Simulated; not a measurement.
**LaBr3: relaxation and properties**

Aim: for LaBr3, find the equilibrium cell and compute bands, density of states and charges.

Program: an electronic-structure code. Level of theory: DFT PBEsol, scalar-relativistic, plane waves, PAW. These are calculated values, not measurements.

**Experimental background.**

A printed reference work, data compilation reports, for a bulk crystal of LaBr3: lattice constant a 7.967 Å; lattice constant c 4.51 Å.

The results are compared with them further down.

**1. The system as given**

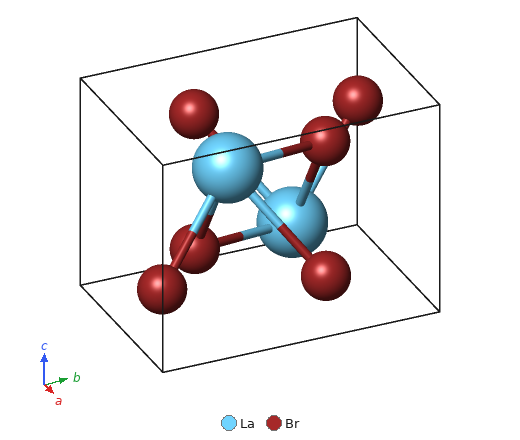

The starting structure, seen slightly off an axis (lanthanum blue, bromine red).

Coordinates:

```cif
data_structure
_symmetry_space_group_name_H-M 'P6_3/m'
_symmetry_Int_Tables_number 176
_cell_length_a 7.9648
_cell_length_b 7.9648
_cell_length_c 4.5119
_cell_angle_alpha 90.000
_cell_angle_beta 90.000
_cell_angle_gamma 120.000
_cell_volume 247.88
loop_
_atom_site_label
_atom_site_type_symbol
_atom_site_symmetry_multiplicity
_atom_site_Wyckoff_symbol
_atom_site_fract_x
_atom_site_fract_y
_atom_site_fract_z
_atom_site_occupancy
La1 La 2 c 0.33333 0.66667 0.25000 1
Br1 Br 6 h 0.38506 0.29878 0.25000 1
```

Source of the structure: the Crystallography Open Database.

**2. Probe: one point at the start**

Input file input.yaml:

```yaml
crystal:
  lattice:
    - [7.9648, 0.0, 0.0]
    - [-3.9824, 6.8977191361, 0.0]
    - [0.0, 0.0, 4.5119]
  atoms:
    - { symbol: La, position: [0.3333333333, 0.6666666667, 0.25] }
    - { symbol: La, position: [0.6666666667, 0.3333333333, 0.75] }
    - { symbol: Br, position: [0.38506, 0.29878, 0.25] }
    - { symbol: Br, position: [0.08628, 0.38506, 0.75] }
    - { symbol: Br, position: [0.70122, 0.08628, 0.25] }
    - { symbol: Br, position: [0.61494, 0.70122, 0.75] }
    - { symbol: Br, position: [0.91372, 0.61494, 0.25] }
    - { symbol: Br, position: [0.29878, 0.91372, 0.75] }
basis:
  ecutwfc: 420
kpoints:
  mp_grid: { grid: [3, 3, 4] }
hamiltonian:
  xc: pbesol
scf:
  occupations: { method: gaussian, width: 0.1 }
output:
  forces: true
  stress: true
  eigenvalues: true
```

Launch:

```console
$ dft run input.yaml --threads 4 --pin off --max-ram 10240MiB --backend cpu --events-out ev --progress --plain --runs-dir out
```

The log of the run, cut to the lines that bear on the results:

```text
Warning: RAYON_NUM_THREADS=4 ignored (pool sized by the plan → 4); use --threads N
[...]
Pseudopotentials: kind: paw
Pseudopotential: La, paw, valence charge 11, recommended cutoff 420 eV (normal), La.paw
Pseudopotential: Br, paw, valence charge 7, recommended cutoff 420 eV (normal), Br.paw
Functional definition: PBEsol
[...]
Crystal: 8 atoms, lattice volume = 247.879 Å³
Basis set: ecut = 420 eV, 4809 PW (Γ), exchange–correlation on 108×108×64 points (8 copies of the dense FFT grid, shifted against one another)
Bands: 40, of which v1, the nominal top of the filled ones, is band 32 counted from 1 (31 counted from 0)
Symmetry: 12 space group operations
Space group: P63/m (ITA 176), of the structure as read, at distance tolerance 6.3e-5 Å
[...]
E sigma→0 (E₀):  -28757.638678 eV
Fermi energy:    6.023746 eV
[...]
--- Forces (eV/Å), atoms counted from 1 ---
  atom   1  La     0.00000000    -0.00000000     0.00000000
  atom   2  La    -0.00000000     0.00000000    -0.00000000
  atom   3  Br     0.07778005     0.09417620     0.00000000
  atom   4  Br    -0.04266896     0.11444760     0.00000000
  atom   5  Br    -0.12044901     0.02027140     0.00000000
  atom   6  Br    -0.07778005    -0.09417620     0.00000000
  atom   7  Br     0.04266896    -0.11444760    -0.00000000
  atom   8  Br     0.12044901    -0.02027140    -0.00000000
[...]
--- Stress (GPa, compression-positive) ---
       -1.116476      -0.000000       0.000000
        0.000000      -1.116476      -0.000000
        0.000000      -0.000000      -1.440946
  P = ⅓ Tr σ = -1.2246 GPa (-12.246 kbar)
--- Band table (eV; the first three rows and the last of 9) ---
[...]
```

Wall time 4.9 s (4 threads of Intel Xeon at 2.50GHz (Skylake/Cascade Lake), shared host); peak memory 0.66 GiB.

The probe gives pressure -1.2 GPa, largest force 0.12 eV/Å, gap on this mesh 3.06 eV. The gap decides the next run's mesh: 6×6×6 points and a smearing of 0.02 eV.

[end of part 1 of 3]
